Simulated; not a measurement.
# FeAs2: the cell at several levels of theory, part 2 of 3

Plane waves.

## (3) Relaxing with r2SCAN

It starts from the cell of step 2.

Contents of input.yaml:

```yaml
crystal:
  lattice:
    - [5.3040388008, 0.0, 0.0]
    - [0.0, 5.9892547901, 0.0]
    - [0.0, 0.0, 2.8857381216]
  atoms:
    - { symbol: Fe, position: [0.0, 0.0, 0.0] }
    - { symbol: Fe, position: [0.5, 0.5, 0.5] }
    - { symbol: As, position: [0.1789884145, 0.361018873, 0.0] }
    - { symbol: As, position: [0.8210115855, 0.638981127, 0.0] }
    - { symbol: As, position: [0.6789884145, 0.138981127, 0.5] }
    - { symbol: As, position: [0.3210115855, 0.861018873, 0.5] }
kpoints:
  mp_grid: { grid: [4, 4, 8] }
hamiltonian:
  xc: r2scan
scf:
  occupations: { method: fermi_dirac, width: 0.02 }
relax:
  f_tol: 0.005
  cell: {}
output:
  write_density: true
  write_potential: true
  elf: true
  volumetric_format: npy
```

The run is started by

```console
dft run input.yaml --threads 4 --pin off --max-ram 9216MiB --backend cpu --events-out ev --progress --plain --runs-dir out
```

Output:

```text
Warning: RAYON_NUM_THREADS=4 ignored (pool sized by the plan → 4); use --threads N
Engine: dft, aarch64-unknown-linux-gnu
Pseudopotentials: kind: paw
Pseudopotential: Fe, paw, valence charge 16, recommended cutoff 500 eV (meta_gga), Fe.paw
Pseudopotential: As, paw, valence charge 15, recommended cutoff 500 eV (meta_gga), As.paw
Functional definition: r2SCAN
  parameter k0 = 0.174
  parameter k1 = 0.065
  parameter a1 = 4.9479
  exchange = r2scan_x(k0 = k0, k1 = k1, a1 = a1)
  correlation = r2scan_c
Crystal: 6 atoms, lattice volume = 91.672 Å³
Basis set: ecut = 500 eV, 2333 PW (Γ), exchange–correlation on 160×180×96 points (64 copies of the dense FFT grid, shifted against one another)
Bands: 56, of which v1, the nominal top of the filled ones, is band 46 counted from 1 (45 counted from 0)
Symmetry: 8 space group operations
Space group: Pnnm (ITA 58), of the structure as read, at distance tolerance 4.5e-5 Å
k-points: 45 of 128
Non-local potential: Fe, projectors of the file, l = 0: 3, l = 1: 2, l = 2: 3, l = 3: 1
Non-local potential: As, projectors of the file, l = 0: 2, l = 1: 2, l = 2: 3, l = 3: 1
PAW form: soft (Blöchl's): semilocal exchange-correlation on the pseudo side does not see the compensation charge
PAW frozen core: Fe, regenerated for the run's functional (the file was generated under x = pbe(κ = 0.804, μ = 0.2195149727645171), c = pbe(β = 0.06672455060314922))
PAW frozen core: As, regenerated for the run's functional (the file was generated under x = pbe(κ = 0.804, μ = 0.2195149727645171), c = pbe(β = 0.06672455060314922))
PAW one-centre angular grid: Fe, 590 points (default); XC on 160 Gauss nodes
PAW one-centre angular grid: As, 590 points (default); XC on 160 Gauss nodes
Initial density: superposition of atomic densities (neutral atoms: chi_scale 0, normalization atom), corrected by the library's trained network
Initial wavefunctions: pseudopotential atomic-orbital guess
Functional: x = r2scan, c = r2scan; τ floored in thin density (d = 2e-4 eV/Å³)
SCF iter   1: F=—  HF=-28430.682405 eV  |F-HF|=—  |Δ(HF+E_count)|=         —  Δρ=9.18e-3  dr2=2.68e-2  dr2_τ=1.21e-1  ethr=1.77e-3  ⟨swp⟩=6.1  Hψ=8520  notcnv=0  defer=1
preconditioner: auto → Resta (q_TF=auto, 2.730 Å⁻¹)  ε∞=8.5  [insulator: Δε(μ)=0.535 eV  Ē_g=8.486 eV  σ=0.020 eV  W_gap=1.00  n_scr=38 (ndim 8)  ℏωp=23.3 eV  f_vac=0.000  D(μ)=0.00/eV (n_scr^D=0)  ε∞_Penn≈8.5]
SCF iter   2: F=—  HF=-28430.894194 eV  |F-HF|=—  |Δ(HF+E_count)|=   2.12e-1  Δρ=1.25e-2  dr2=1.16e-1  dr2_τ=1.27e-3  ethr=2.91e-5  ⟨swp⟩=3.0  Hψ=5655  notcnv=0  defer=104
SCF iter   3: F=—  HF=-28430.893075 eV  |F-HF|=—  |Δ(HF+E_count)|=   1.12e-3  Δρ=8.60e-3  dr2=5.18e-2  dr2_τ=7.30e-4  ethr=2.91e-5  ⟨swp⟩=3.0  Hψ=5060  notcnv=0  defer=104
SCF iter   4: F=—  HF=-28430.891508 eV  |F-HF|=—  |Δ(HF+E_count)|=   1.57e-3  Δρ=2.81e-3  dr2=4.77e-3  dr2_τ=1.21e-4  ethr=2.91e-5  ⟨swp⟩=2.0  Hψ=3079  notcnv=0  defer=104
SCF iter   5: F=—  HF=-28430.892006 eV  |F-HF|=—  |Δ(HF+E_count)|=   4.98e-4  Δρ=1.12e-3  dr2=1.04e-3  dr2_τ=1.21e-5  ethr=5.19e-6  ⟨swp⟩=2.2  Hψ=2991  notcnv=0  defer=104
SCF iter   6: F=—  HF=-28430.892044 eV  |F-HF|=—  |Δ(HF+E_count)|=   3.82e-5  Δρ=1.42e-4  dr2=2.45e-5  dr2_τ=2.49e-7  ethr=1.13e-6  ⟨swp⟩=2.0  Hψ=3029  notcnv=0  defer=104
SCF iter   7: F=—  HF=-28430.892061 eV  |F-HF|=—  |Δ(HF+E_count)|=   1.66e-5  Δρ=1.51e-4  dr2=2.14e-5  dr2_τ=2.35e-7  ethr=2.66e-8  ⟨swp⟩=2.0  Hψ=3166  notcnv=0  defer=104
SCF iter   8: F=—  HF=-28430.892059 eV  |F-HF|=—  |Δ(HF+E_count)|=   1.54e-6  Δρ=1.24e-5  dr2=6.54e-8  dr2_τ=5.49e-9  ethr=1.09e-10  ⟨swp⟩=7.5  Hψ=16223  notcnv=0
SCF iter   9: F=-28430.892059 eV  HF=-28430.892059 eV  |F-HF|=6.34e-8  |Δ(HF+E_count)|=   9.48e-9  Δρ=1.12e-5  dr2=9.42e-8  dr2_τ=1.27e-9  ethr=7.11e-11  ⟨swp⟩=7.7  Hψ=14062  notcnv=0
SCF 1 converged in 9 iterations: F = -28430.892059 eV  dr2 = 9.42e-8
relax step   1: F+E_penalty+E_count = -28430.89205940 eV  Δ(F+E_penalty+E_count) = +0.000e0 eV  max|allowed force component| = 2.169e-1 eV/Å  Δτ_max = 0.0000 Å  P = -2.932 GPa  Ω = 91.672 Å³  (9 SCF iters, dr2 threshold 1.00e-7 eV, accepted)
Crystal: 6 atoms, lattice volume = 89.976 Å³
Basis set: ecut = 500 eV, 2293 PW (Γ), exchange–correlation on 160×180×96 points (64 copies of the dense FFT grid, shifted against one another)
Initial density: handed on by an earlier stage of this run
Initial wavefunctions: those handed on with the density
iter 1 solved again at ethr=1.74e-5 eV; its pass at ethr=3.10e-3 eV (dr2=1.60e-2 eV) is discarded
SCF iter   1: F=—  HF=-28430.897446 eV  |F-HF|=—  |Δ(HF+E_count)|=         —  Δρ=3.10e-3  dr2=1.63e-2  dr2_τ=1.69e-2  ethr=1.74e-5  ⟨swp⟩=2.1  Hψ=10414  notcnv=0
preconditioner: auto → Resta (q_TF=auto, 2.738 Å⁻¹)  ε∞=8.4  [insulator: Δε(μ)=0.519 eV  Ē_g=8.611 eV  σ=0.020 eV  W_gap=1.00  n_scr=38 (ndim 8)  ℏωp=23.5 eV  f_vac=0.000  D(μ)=0.00/eV (n_scr^D=0)  ε∞_Penn≈8.4]
SCF iter   2: F=—  HF=-28430.915968 eV  |F-HF|=—  |Δ(HF+E_count)|=   1.85e-2  Δρ=4.99e-3  dr2=1.65e-2  dr2_τ=3.73e-4  ethr=1.74e-5  ⟨swp⟩=2.9  Hψ=3853  notcnv=0
SCF iter   3: F=—  HF=-28430.914496 eV  |F-HF|=—  |Δ(HF+E_count)|=   1.47e-3  Δρ=1.37e-3  dr2=1.37e-3  dr2_τ=6.92e-5  ethr=1.74e-5  ⟨swp⟩=2.0  Hψ=3206  notcnv=0
SCF iter   4: F=—  HF=-28430.914451 eV  |F-HF|=—  |Δ(HF+E_count)|=   4.48e-5  Δρ=5.95e-4  dr2=2.38e-4  dr2_τ=5.86e-6  ethr=1.49e-6  ⟨swp⟩=2.0  Hψ=3719  notcnv=0
SCF iter   5: F=—  HF=-28430.914454 eV  |F-HF|=—  |Δ(HF+E_count)|=   3.07e-6  Δρ=1.48e-4  dr2=1.68e-5  dr2_τ=8.12e-7  ethr=2.59e-7  ⟨swp⟩=2.0  Hψ=3119  notcnv=0
SCF iter   6: F=—  HF=-28430.914458 eV  |F-HF|=—  |Δ(HF+E_count)|=   3.51e-6  Δρ=4.91e-5  dr2=1.53e-6  dr2_τ=5.03e-8  ethr=1.82e-8  ⟨swp⟩=2.6  Hψ=4169  notcnv=0
SCF iter   7: F=—  HF=-28430.914459 eV  |F-HF|=—  |Δ(HF+E_count)|=   7.36e-7  Δρ=3.83e-5  dr2=1.15e-6  dr2_τ=1.16e-8  ethr=6.52e-10  ⟨swp⟩=8.0  Hψ=17974  notcnv=0
SCF iter   8: F=-28430.914459 eV  HF=-28430.914459 eV  |F-HF|=1.09e-8  |Δ(HF+E_count)|=   3.11e-8  Δρ=5.02e-6  dr2=1.69e-8  dr2_τ=6.30e-10  ethr=6.52e-10  ⟨swp⟩=6.8  Hψ=15822  notcnv=0
SCF 2 converged in 8 iterations: F = -28430.914459 eV  dr2 = 1.69e-8
relax step   2: F+E_penalty+E_count = -28430.91445859 eV  Δ(F+E_penalty+E_count) = -2.240e-2 eV  max|allowed force component| = 9.889e-2 eV/Å  Δτ_max = 0.0117 Å  P = -0.106 GPa  Ω = 89.976 Å³  energy of the carried Pulay correction = +7.724e-4 eV  (8 SCF iters, dr2 threshold 6.00e-7 eV, accepted)
Crystal: 6 atoms, lattice volume = 89.914 Å³
iter 1 solved again at ethr=1.02e-6 eV; its pass at ethr=3.10e-3 eV (dr2=9.41e-4 eV) is discarded
SCF iter   1: F=—  HF=-28430.913776 eV  |F-HF|=—  |Δ(HF+E_count)|=         —  Δρ=1.59e-3  dr2=1.04e-3  dr2_τ=1.68e-3  ethr=1.02e-6  ⟨swp⟩=2.6  Hψ=10745  notcnv=0
preconditioner: auto → Resta (q_TF=auto, 2.739 Å⁻¹)  ε∞=8.4  [insulator: Δε(μ)=0.516 eV  Ē_g=8.609 eV  σ=0.020 eV  W_gap=1.00  n_scr=38 (ndim 8)  ℏωp=23.5 eV  f_vac=0.000  D(μ)=0.00/eV (n_scr^D=0)  ε∞_Penn≈8.4]
SCF iter   2: F=—  HF=-28430.914990 eV  |F-HF|=—  |Δ(HF+E_count)|=   1.21e-3  Δρ=9.61e-4  dr2=6.09e-4  dr2_τ=8.61e-6  ethr=1.02e-6  ⟨swp⟩=2.0  Hψ=4755  notcnv=0
SCF iter   3: F=—  HF=-28430.915075 eV  |F-HF|=—  |Δ(HF+E_count)|=   8.57e-5  Δρ=1.34e-3  dr2=1.41e-3  dr2_τ=1.62e-5  ethr=6.62e-7  ⟨swp⟩=2.0  Hψ=4844  notcnv=0  recentre
SCF iter   4: F=—  HF=-28430.914933 eV  |F-HF|=—  |Δ(HF+E_count)|=   1.43e-4  Δρ=1.83e-4  dr2=2.35e-5  dr2_τ=4.86e-7  ethr=6.62e-7  ⟨swp⟩=2.0  Hψ=3295  notcnv=0
SCF iter   5: F=—  HF=-28430.914930 eV  |F-HF|=—  |Δ(HF+E_count)|=   2.90e-6  Δρ=5.23e-5  dr2=1.36e-6  dr2_τ=1.99e-7  ethr=2.55e-8  ⟨swp⟩=2.9  Hψ=4837  notcnv=0
SCF iter   6: F=-28430.914931 eV  HF=-28430.914930 eV  |F-HF|=3.58e-8  |Δ(HF+E_count)|=   7.54e-7  Δρ=1.93e-5  dr2=2.33e-7  dr2_τ=4.55e-9  ethr=6.52e-10  ⟨swp⟩=8.0  Hψ=16019  notcnv=0
SCF 3 converged in 6 iterations: F = -28430.914931 eV  dr2 = 2.33e-7
relax step   3: F+E_penalty+E_count = -28430.91493053 eV  Δ(F+E_penalty+E_count) = -4.719e-4 eV  max|allowed force component| = 4.502e-2 eV/Å  Δτ_max = 0.0104 Å  P = +0.143 GPa  Ω = 89.914 Å³  energy of the carried Pulay correction = +8.009e-4 eV  (6 SCF iters, dr2 threshold 6.00e-7 eV, accepted)
[... 9 lines left out ...]
relax step   4: F+E_penalty+E_count = -28430.91632079 eV  Δ(F+E_penalty+E_count) = -1.390e-3 eV  max|allowed force component| = 1.064e-2 eV/Å  Δτ_max = 0.0035 Å  P = -0.019 GPa  Ω = 89.985 Å³  energy of the carried Pulay correction = +7.681e-4 eV  (5 SCF iters, dr2 threshold 6.00e-7 eV, accepted)
[... 10 lines left out ...]
relax step   5: F+E_penalty+E_count = -28430.91634493 eV  Δ(F+E_penalty+E_count) = -2.414e-5 eV  max|allowed force component| = 1.466e-3 eV/Å  Δτ_max = 0.0007 Å  P = +0.008 GPa  Ω = 89.975 Å³  energy of the carried Pulay correction = +7.729e-4 eV  (6 SCF iters, dr2 threshold 1.61e-8 eV, accepted)
Initial wavefunctions: pseudopotential atomic-orbital guess (no wavefunctions were taken with the density)
iter 1 solved again at ethr=3.75e-8 eV; its pass at ethr=3.10e-3 eV (dr2=3.45e-5 eV) is discarded
SCF iter   1: F=—  HF=-28430.915603 eV  |F-HF|=—  |Δ(HF+E_count)|=         —  Δρ=4.27e-5  dr2=5.16e-7  dr2_τ=2.20e-7  ethr=3.75e-8  ⟨swp⟩=3.7  Hψ=15300  notcnv=0
preconditioner: auto → Resta (q_TF=auto, 2.738 Å⁻¹)  ε∞=8.5  [insulator: Δε(μ)=0.519 eV  Ē_g=8.603 eV  σ=0.020 eV  W_gap=1.00  n_scr=38 (ndim 8)  ℏωp=23.5 eV  f_vac=0.000  D(μ)=0.00/eV (n_scr^D=0)  ε∞_Penn≈8.5]
SCF iter   2: F=—  HF=-28430.915603 eV  |F-HF|=—  |Δ(HF+E_count)|=   9.47e-8  Δρ=5.81e-5  dr2=2.13e-6  dr2_τ=9.67e-8  ethr=5.61e-10  ⟨swp⟩=2.0  Hψ=4581  notcnv=0
SCF iter   3: F=—  HF=-28430.915603 eV  |F-HF|=—  |Δ(HF+E_count)|=   5.30e-7  Δρ=7.70e-5  dr2=5.19e-6  dr2_τ=5.58e-8  ethr=5.61e-10  ⟨swp⟩=2.0  Hψ=4591  notcnv=0  recentre
SCF iter   4: F=—  HF=-28430.915602 eV  |F-HF|=—  |Δ(HF+E_count)|=   5.84e-7  Δρ=6.02e-6  dr2=3.45e-8  dr2_τ=7.20e-10  ethr=5.61e-10  ⟨swp⟩=2.0  Hψ=4500  notcnv=0
SCF iter   5: F=—  HF=-28430.915602 eV  |F-HF|=—  |Δ(HF+E_count)|=   7.70e-9  Δρ=4.36e-6  dr2=1.93e-8  dr2_τ=1.52e-10  ethr=3.75e-11  ⟨swp⟩=2.0  Hψ=2771  notcnv=0
SCF iter   6: F=—  HF=-28430.915602 eV  |F-HF|=—  |Δ(HF+E_count)|=  2.55e-10  Δρ=3.11e-7  dr2=8.51e-11  dr2_τ=1.67e-11  ethr=2.09e-11  ⟨swp⟩=2.0  Hψ=2667  notcnv=0
SCF iter   7: F=-28430.915602 eV  HF=-28430.915602 eV  |F-HF|=3.64e-12  |Δ(HF+E_count)|=  6.18e-11  Δρ=6.47e-8  dr2=3.21e-12  dr2_τ=7.95e-14  ethr=1.00e-12  ⟨swp⟩=6.0  Hψ=11350  notcnv=0
SCF 6 converged in 7 iterations: F = -28430.915602 eV  dr2 = 3.21e-12
relax step   6: F+E_penalty+E_count = -28430.91560247 eV  Δ(F+E_penalty+E_count) = +7.425e-4 eV  max|allowed force component| = 1.500e-3 eV/Å  Δτ_max = 0.0000 Å  P = +0.002 GPa  Ω = 89.975 Å³  stress off target by 4.39e-3 GPa  SCF on the basis re-selected at this cell (its energy is not comparable with the rows above)  (7 SCF iters)
basis re-selected at this cell: Δ(F+E_penalty+E_count) = +7.425e-4 eV, ΔP = -0.006 GPa vs the last step (what re-selecting the basis moved, of the pressure what is left beyond the Pulay correction that the steps carried, after the strain that the cell walked since its last selection, with what the two solves' SCF thresholds leave and, on support functions, any second-order correction that the steps lacked; it is no measure of the basis error at this ecutwfc). This SCF's stress stands 4.39e-3 GPa from its target on what of the cell is left free (relax.cell.stress_tol is 5.00e-2 GPa) and its largest allowed force component is 1.50e-3 eV/Å (relax.f_tol is 5.00e-3 eV/Å): within both
SCF converged after 7 iterations
Free energy (F): -28430.915602 eV
Harris-Foulkes:  -28430.915602 eV  (|F-HF|=3.64e-12)
Internal energy: -28430.915602 eV  (E = F + TS)
E sigma→0 (E₀):  -28430.915602 eV
Entropy (-TS):   -0.000000 eV (-0.000 meV/atom)
Fermi energy:    14.874112 eV
--- Per-component energies (eV) ---
  E_band       = -1262.542532
  E_kinetic    = 1129.976889
  E_local      = -10429.743976  (includes V_loc(G=0)·N_el)
  E_nonlocal   = -2244.231170
  E_hartree    = 5339.787240
  E_xc         = -529.416890
  E_vxc        = -683.095784  (∫ρ·V_xc dr)
  E_paw        = -10145.043170  (= ΣΔE_a)
  E_vpaw       = 242.600800  (= ΣTr[D̂ρ^β])
  E_aug_tail   = 0.000473  (compensation charges beyond the density's cutoff)
  E_vtau       = 42.375771  (kinetic-family band-sum trace: ∫τ·v_τ [+ j·A + Jᵃ·Aᵃ] dr)
  E_ewald      = -11545.836418
  E_core_change = -6.408581  (= ΣΔE_core)
  E_smearing   = -0.000000  (= −TS)
  E_closure    = -0.000000  (closes the sum)
  Σ components = -28430.915602   (vs F -28430.915602, Δ=0.00e0)
--- Forces (eV/Å), atoms counted from 1 ---
  atom   1  Fe    -0.00000000     0.00000000     0.00000000
  atom   2  Fe     0.00000000    -0.00000000     0.00000000
  atom   3  As    -0.00055677     0.00149987    -0.00000000
  atom   4  As     0.00055677    -0.00149987     0.00000000
  atom   5  As    -0.00055677    -0.00149987    -0.00000000
  atom   6  As     0.00055677     0.00149987     0.00000000
  max |Σ_I F_I| component: 2.17e-19 eV/Å
--- Stress (GPa, compression-positive) ---
        0.002770       0.000000      -0.000000
        0.000000       0.004391      -0.000000
       -0.000000      -0.000000      -0.000933
  P = ⅓ Tr σ = 0.0021 GPa (0.021 kbar)
--- Band table (eV; the first three rows and the last of 45) ---
  k-point 0: bands = ["-74.9075", "-74.9074", "-39.8137", "-39.8136", "-39.7434", "-39.7431", "-39.3720", "-39.3716", "-21.5517", "-21.5482", "-21.4928", "-21.4881", "-21.4872", "-21.4857", "-21.4579", "-21.4535", "-21.4054", "-21.4017", "-21.4014", "-21.3962", "-21.3946", "-21.3928", "-21.3887", "-21.3873", "-21.3599", "-21.3523", "-21.3385", "-21.3309", "-0.3730", "2.3472", "3.3841", "3.9183", "8.1087", "9.2104", "10.4876", "11.0140", "11.4273", "11.9774", "13.1864", "13.5042", "13.5177", "13.5313", "14.0547", "14.3111", "14.3960", "14.5283", "16.6172", "17.3379", "19.2300", "19.7865", "19.8282", "20.0096", "21.5033", "21.5956", "21.9596", "23.8297"]
  k-point 1: bands = ["-74.9068", "-74.9067", "-39.8230", "-39.8229", "-39.7423", "-39.7420", "-39.3712", "-39.3708", "-21.5450", "-21.5417", "-21.4956", "-21.4890", "-21.4794", "-21.4786", "-21.4598", "-21.4559", "-21.4076", "-21.4044", "-21.4040", "-21.3995", "-21.3942", "-21.3901", "-21.3886", "-21.3850", "-21.3592", "-21.3522", "-21.3379", "-21.3309", "-0.0954", "2.5818", "3.6175", "4.1326", "8.4111", "9.4488", "10.5304", "11.2545", "11.4889", "12.0918", "12.8508", "13.4675", "13.4766", "13.4806", "14.0269", "14.1005", "14.2691", "14.4717", "15.8461", "16.6947", "17.9613", "18.8695", "19.9289", "20.1154", "20.1774", "20.2014", "21.9060", "24.0437"]
  k-point 2: bands = ["-74.9050", "-74.9050", "-39.8454", "-39.8453", "-39.7397", "-39.7394", "-39.3691", "-39.3688", "-21.5294", "-21.5269", "-21.5022", "-21.4972", "-21.4645", "-21.4617", "-21.4585", "-21.4580", "-21.4129", "-21.4109", "-21.4101", "-21.4073", "-21.3931", "-21.3887", "-21.3828", "-21.3789", "-21.3575", "-21.3520", "-21.3361", "-21.3310", "0.7196", "3.2193", "4.2876", "4.7375", "9.2760", "10.0820", "10.5458", "11.0511", "11.5869", "11.7470", "12.3758", "12.8400", "12.8720", "13.4184", "13.8263", "13.9094", "13.9409", "14.3857", "15.1252", "15.9816", "16.6596", "17.2653", "17.4618", "19.6825", "19.8676", "20.5252", "22.0047", "22.9420"]
  k-point 44: bands = ["-74.9026", "-74.9026", "-39.8769", "-39.8769", "-39.7359", "-39.7359", "-39.3660", "-39.3660", "-21.5116", "-21.5116", "-21.5057", "-21.5057", "-21.4721", "-21.4721", "-21.4315", "-21.4315", "-21.4207", "-21.4207", "-21.4161", "-21.4161", "-21.3901", "-21.3901", "-21.3678", "-21.3678", "-21.3527", "-21.3527", "-21.3338", "-21.3338", "3.6918", "3.6918", "5.7247", "5.7247", "8.5296", "8.5296", "8.9799", "8.9799", "11.8125", "11.8125", "12.2364", "12.2364", "13.2705", "13.2705", "13.7640", "13.7640", "14.6065", "14.6065", "15.5534", "15.5534", "17.4982", "17.4982", "18.5277", "18.5277", "18.9456", "18.9456", "21.7409", "21.7409"]
--- Relaxed structure (5 steps of the walk, 5 accepted, 1 SCFs on fresh bases) ---
  F+E_penalty+E_count = -28430.91560247 eV   max|allowed force component| = 1.500e-3 eV/Å   (the final SCF, on the basis selected at the relaxed cell)
  cell:  # Å, volume = 89.9751 Å³
    - [5.250151167514353, 8.885094270323692e-34, 4.3652152434129255e-18]
    - [1.5149338443578873e-33, 5.966572444753398, -7.03504968567677e-34]
    - [2.3749577463509763e-18, -3.3896222112415074e-34, 2.8722730234332565]
  atoms:
    - { symbol: Fe, position: [1.3627378597129533e-20, -1.2068303547854286e-20, -1.7206301918762935e-35] }
    - { symbol: Fe, position: [0.5, 0.5000000000000001, 0.5000000000000001] }
    - { symbol: As, position: [0.17866968656053456, 0.36303199866017877, 3.2519970651188434e-20] }
    - { symbol: As, position: [0.8213303134394654, 0.6369680013398215, -3.251997065118853e-20] }
    - { symbol: As, position: [0.6786696865605345, 0.13696800133982134, 0.5000000000000001] }
    - { symbol: As, position: [0.3213303134394654, 0.8630319986601789, 0.5000000000000001] }
```

Run time: 97 s. Hardware: 4 threads of Arm Neoverse N1, shared host; peak memory 0.77 GiB.

The steps:

| step | energy change (meV/atom) | largest force (eV/Å) | pressure (GPa) | volume (Å³/atom) |
| --- | --- | --- | --- | --- |
| 1 | 0.0 | 0.2169 | -2.93 | 15.279 |
| 2 | -3.7 | 0.0989 | -0.11 | 14.996 |
| 3 | -3.8 | 0.0450 | 0.14 | 14.986 |
| 4 | -4.0 | 0.0106 | -0.02 | 14.998 |
| 5 | -4.0 | 0.0015 | 0.01 | 14.996 |
| 6 | -3.9 | 0.0015 | 0.00 | 14.996 |

Step 6 solves the same cell on a plane-wave basis chosen anew, so the energy can jump there without a move.

The table lists every geometry solved, with passes on a fresh basis, whose energies don't compare exactly with the rows above.

|  | before | after | change |
| --- | --- | --- | --- |
| a (Å) | 5.304 | 5.250 | -1.02 % |
| b (Å) | 5.989 | 5.967 | -0.38 % |
| c (Å) | 2.886 | 2.872 | -0.47 % |
| volume (Å³/atom) | 15.279 | 14.996 | -1.85 % |
| shortest distance (Å) | 2.361 | 2.360 | -0.04 % |
| space group | Pnnm | Pnnm | same |

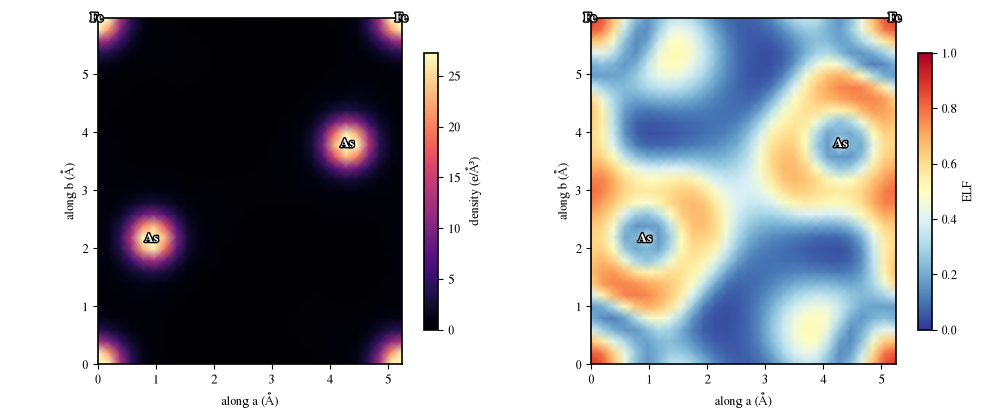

Density (left) and ELF (right) in a lattice plane of the grid's cell (edges 5.25 and 5.97 Å, at 0.000 of the third edge), which holds Fe and As. Only atoms in the plane are labelled; the density scale stops at 27.27 e/Å³. Both are smooth fields of the valence electrons: close to the nuclei they are not physical.

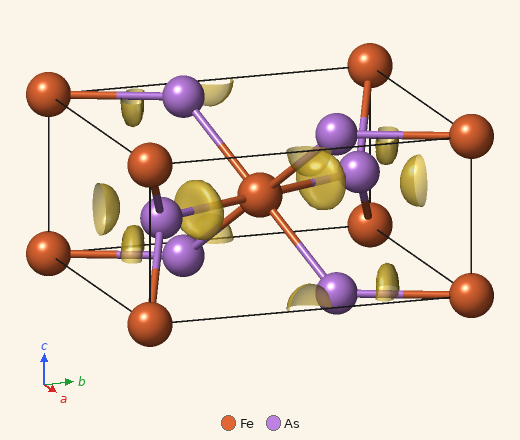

Surface of ELF = 0.71, drawn in one cell.

Outside the cores ELF peaks at 0.80 on the As–As line, 1.2 Å from As; 0.77 on the As–Fe line, 1.0 Å from As; 0.68 beside As, off the lines to its neighbours, 1.0 Å from As.

(Continued in part 3 of 3.)
